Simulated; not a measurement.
# CuAu: a listed cell, distorted in several ways, part 2 of 2

A set of self-consistent runs on CuAu under moves of single atoms, random distortions, further strains and shifts, distortions that keep the symmetry, other functionals, to map its energy surface near the listed cell.

DFT PBE, scalar-relativistic, plane waves, PAW. Earlier steps stand in the parts before.

## (8) A change within a subgroup

The change: strain xx, yy, zz, yz, xz, xy = +7.9, -1.7, -0.4, +0.0, +0.0, -4.5 %; atoms moved by 0.15 Å root mean square, at most 0.15 Å.

Contents of input.yaml:

```yaml
crystal:
  lattice:
    - [3.022012, -0.126812, 0.0]
    - [-0.126812, 2.752456, 0.0]
    - [0.0, 0.0, 3.6537052]
  atoms:
    - { symbol: Cu, position: [0.5, 0.5, 0.4591280654] }
    - { symbol: Au, position: [0.0, 0.0, 0.0408719346] }
basis:
  ecutwfc: 420
kpoints:
  mp_grid: { grid: [12, 14, 10] }
hamiltonian:
  xc: pbe
scf:
  occupations: { method: gaussian, width: 0.1 }
output:
  forces: true
  stress: true
  eigenvalues: true
```

The program printed, cut to the lines that bear on the results:

```text
Warning: RAYON_NUM_THREADS=1 ignored (pool sized by the plan → 1); use --threads N
[...]
Pseudopotentials: kind: paw
Pseudopotential: Cu, paw, valence charge 19, recommended cutoff 420 eV (normal), Cu.paw
Pseudopotential: Au, paw, valence charge 19, recommended cutoff 420 eV (normal), Au.paw
Functional definition: PBE
[...]
Crystal: 2 atoms, lattice volume = 30.333 Å³
Basis set: ecut = 420 eV, 583 PW (Γ), exchange–correlation on 48×40×50 points (8 copies of the dense FFT grid, shifted against one another)
Bands: 23, of which v1, the nominal top of the filled ones, is band 19 counted from 1 (18 counted from 0)
Symmetry: 2 space group operations
Space group: P2 (ITA 3), of the structure as read, at distance tolerance 3.1e-5 Å
k-points: 516 of 1680 (time reversal used)
[...]
SCF iter   1: F=—  HF=-19774.291305 eV  |F-HF|=—  |Δ(HF+E_count)|=         —  Δρ=2.36e-3  dr2=8.64e-4  ethr=1.77e-3  ⟨swp⟩=5.1  Hψ=44881  notcnv=0
[...]
SCF iter   7: F=-19774.291950 eV  HF=-19774.291950 eV  |F-HF|=1.35e-8  |Δ(HF+E_count)|=   2.03e-8  Δρ=8.40e-6  dr2=1.88e-8  ethr=2.18e-10  ⟨swp⟩=4.0  Hψ=38566  notcnv=0
[...]
SCF converged after 7 iterations
Free energy (F): -19774.291950 eV
[...]
E sigma→0 (E₀):  -19774.290434 eV
Entropy (-TS):   -0.003033 eV (-1.516 meV/atom)
Fermi energy:    18.024662 eV
[...]
--- Forces (eV/Å), atoms counted from 1 ---
  atom   1  Cu     0.00000000     0.00000000     1.84706250
  atom   2  Au    -0.00000000     0.00000000    -1.84713624
[...]
--- Stress (GPa, compression-positive) ---
        5.703118       4.451877      -0.000000
        4.451877       9.355475       0.000000
       -0.000000       0.000000       4.188955
  P = ⅓ Tr σ = 6.4158 GPa (64.158 kbar)
--- Band table (eV; the first three rows and the last of 516) ---
  k-point 0: bands = ["-94.2139", "-87.7409", "-51.6147", "-51.6007", "-51.5833", "-39.1594", "-39.1470", "-39.1114", "8.5245", "11.4873", "11.8859", "13.5474", "14.4395", "14.6599", "15.3496", "15.9355", "16.2798", "16.4069", "16.6932", "21.0684", "25.8143", "25.8837", "29.2788"]
[...]
```

Run time: 12 s. Hardware: 1 thread of an x86-64 CPU, shared host; peak memory 0.65 GiB.

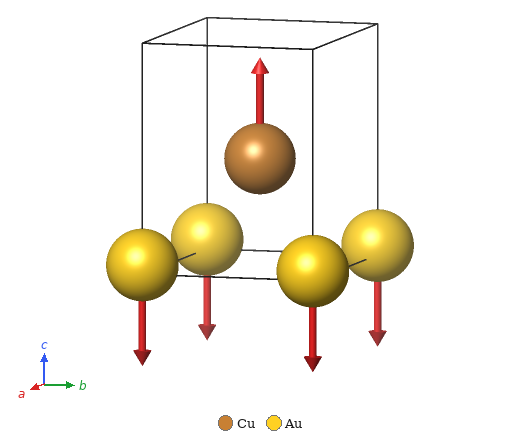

The distorted cell with the forces as red arrows; the longest stands for 1.85 eV/Å.

## (9) One atom moved

What differs from the listed cell: atom 1 (Cu) moved by 0.09 Å.

Contents of input.yaml:

```yaml
crystal:
  lattice:
    - [2.8, 0.0, 0.0]
    - [0.0, 2.8, 0.0]
    - [0.0, 0.0, 3.67]
  atoms:
    - { symbol: Cu, position: [0.4844107143, 0.4867678571, 0.5189209809] }
    - { symbol: Au, position: [0.0, 0.0, 0.0] }
basis:
  ecutwfc: 420
kpoints:
  mp_grid: { grid: [14, 14, 10] }
hamiltonian:
  xc: pbe
scf:
  occupations: { method: gaussian, width: 0.1 }
output:
  forces: true
  stress: true
  eigenvalues: true
```

The program printed, cut to the lines that bear on the results:

```text
Warning: RAYON_NUM_THREADS=1 ignored (pool sized by the plan → 1); use --threads N
[...]
Pseudopotentials: kind: paw
Pseudopotential: Cu, paw, valence charge 19, recommended cutoff 420 eV (normal), Cu.paw
Pseudopotential: Au, paw, valence charge 19, recommended cutoff 420 eV (normal), Au.paw
Functional definition: PBE
[...]
Crystal: 2 atoms, lattice volume = 28.773 Å³
Basis set: ecut = 420 eV, 545 PW (Γ), exchange–correlation on 40×40×50 points (8 copies of the dense FFT grid, shifted against one another)
Bands: 23, of which v1, the nominal top of the filled ones, is band 19 counted from 1 (18 counted from 0)
Symmetry: 1 space group operations
Space group: P1 (ITA 1), of the structure as read, at distance tolerance 3.1e-5 Å
k-points: 984 of 1960 (time reversal used)
[...]
SCF iter   1: F=—  HF=-19774.554371 eV  |F-HF|=—  |Δ(HF+E_count)|=         —  Δρ=2.30e-3  dr2=1.40e-3  ethr=1.77e-3  ⟨swp⟩=5.0  Hψ=84976  notcnv=0
[...]
SCF iter   7: F=-19774.554790 eV  HF=-19774.554790 eV  |F-HF|=4.41e-9  |Δ(HF+E_count)|=   1.47e-8  Δρ=5.38e-6  dr2=9.27e-9  ethr=2.63e-10  ⟨swp⟩=4.0  Hψ=72877  notcnv=0
[...]
SCF converged after 7 iterations
Free energy (F): -19774.554790 eV
[...]
E sigma→0 (E₀):  -19774.553211 eV
Entropy (-TS):   -0.003159 eV (-1.579 meV/atom)
Fermi energy:    19.328609 eV
[...]
--- Forces (eV/Å), atoms counted from 1 ---
  atom   1  Cu     0.17142092     0.14579130    -0.52406339
  atom   2  Au    -0.17141744    -0.14578834     0.52407773
[...]
--- Stress (GPa, compression-positive) ---
        8.013203       0.109627      -0.392954
        0.109627       8.043444      -0.334234
       -0.392954      -0.334234       6.177461
  P = ⅓ Tr σ = 7.4114 GPa (74.114 kbar)
--- Band table (eV; the first three rows and the last of 984) ---
  k-point 0: bands = ["-93.0213", "-86.5946", "-50.4137", "-50.3977", "-50.3974", "-38.0221", "-37.9605", "-37.9600", "9.3709", "12.5776", "12.7293", "15.1665", "15.1785", "16.2583", "16.4188", "17.1170", "17.5907", "17.8080", "17.8200", "21.3762", "27.3885", "29.3405", "29.3453"]
[...]
```

It took 21 s on 1 thread of an x86-64 CPU, shared host; peak memory 0.89 GiB.

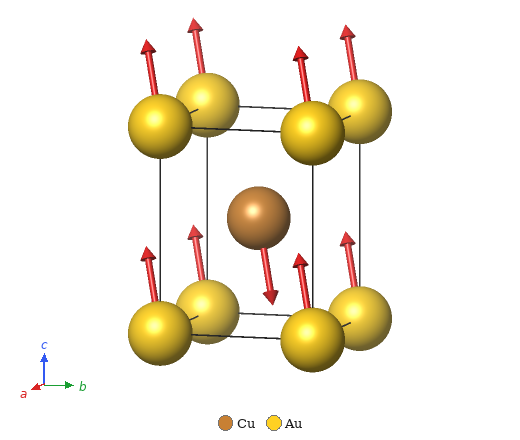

The distorted cell with the forces as red arrows; the longest stands for 0.57 eV/Å.

## (10) Summary of results

The summary covers parts 1 to 2.

| step | case | energy (meV/atom) | pressure (GPa) | largest force (eV/Å) | gap on the mesh (eV) |
| --- | --- | --- | --- | --- | --- |
| 2 | a change within the space group | +0.0 | 35.8 | 0.00 | 0.00 |
| 3 | a distortion that keeps the symmetry | -139.9* | 18.0 | 0.00 | 0.00 |
| 4 | random moves and strain, cell strained | -101.0* | 22.1 | 0.70 | 0.00 |
| 5 | random moves and strain, cell strained | -66.5* | 24.6 | 1.16 | 0.00 |
| 6 | functional and cell changed: r2SCAN | n/a | -5.9 | 0.00 | 0.00 |
| 7 | another functional, on a distorted cell: r2SCAN | n/a | -12.3 | 0.00 | 0.00 |
| 8 | a change within a subgroup | -62.4* | 6.4 | 1.85 | 0.00 |
| 9 | one atom moved | -193.8* | 7.4 | 0.57 | 0.00 |

Energies are counted from step 2, with the smearing taken to zero; a star marks another k mesh, which can shift energies by itself, so starred rows don't rank against the others. Other atoms or functionals have another zero of energy (n/a). A gap of 0.00 means none on the mesh at this level.

What this shows: Among the distorted cells of the listed formula and level the largest force, 1.85 eV/Å, comes in step 8, shared by 2 atoms. The pressure is 35.8 GPa in the smallest cell and 6.4 GPa in the largest; between them shape and moved atoms count too. The distorted cells of the listed formula and level show no gap on the mesh. Spin-orbit coupling is left out for Au.
